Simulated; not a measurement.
# Sn: the cost of one run

Method: DFT PBE, scalar-relativistic, plane waves, PAW.

3 further runs of the same task are left out: 1 that didn't finish, 2 set aside as unsound or not needed.

### 1 Starting point

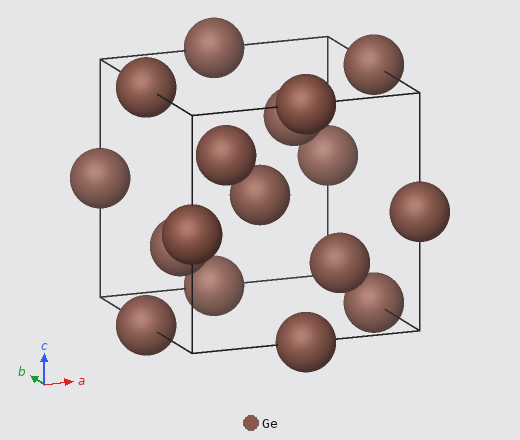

Start, viewed slightly off an axis; germanium brown. The cell drawn here is the conventional one.

Coordinates:

```
Ge
1.0
     0.00000    2.87982    2.87982
     2.87982    0.00000    2.87982
     2.87982    2.87982    0.00000
Ge
2
Direct
  0.50000 0.50000 0.50000
  0.75000 0.75000 0.75000
```

It goes back to an entry of the Materials Project.

It is the result of an earlier relaxation at this level (volume 23.88 Å³/atom; gap on the mesh: none (metal)).

(A quick probe on a coarse mesh, which set the mesh and smearing, is not shown.)

### 3 Relaxing cell and atoms (Sn, the other end member)

input.yaml reads:

```yaml
crystal:
  lattice:
    - [0.0, 3.1779378202, 3.1779378202]
    - [3.1779378202, 0.0, 3.1779378202]
    - [3.1779378202, 3.1779378202, 0.0]
  atoms:
    - { symbol: Sn, position: [0.5, 0.5, 0.5] }
    - { symbol: Sn, position: [0.75, 0.75, 0.75] }
basis:
  ecutwfc: 420
kpoints:
  mp_grid: { grid: [12, 12, 12] }
hamiltonian:
  xc: pbe
scf:
  occupations: { method: gaussian, width: 0.1 }
output:
  forces: true
  stress: true
  eigenvalues: true
relax:
  adjacent_minimum: "off"
  f_tol: 0.01
  max_steps: 60
  cell: { stress_tol: 0.1 }
```

Command:

```
$ dft run input.yaml --threads 1 --pin off --max-ram 2560MiB --backend cpu --events-out ev --progress --plain --runs-dir out
```

What time and memory should one allow on 1 thread of Intel Xeon 6975P-C (Granite Rapids), shared host?

About 10 s, with a peak of 0.45 GiB.
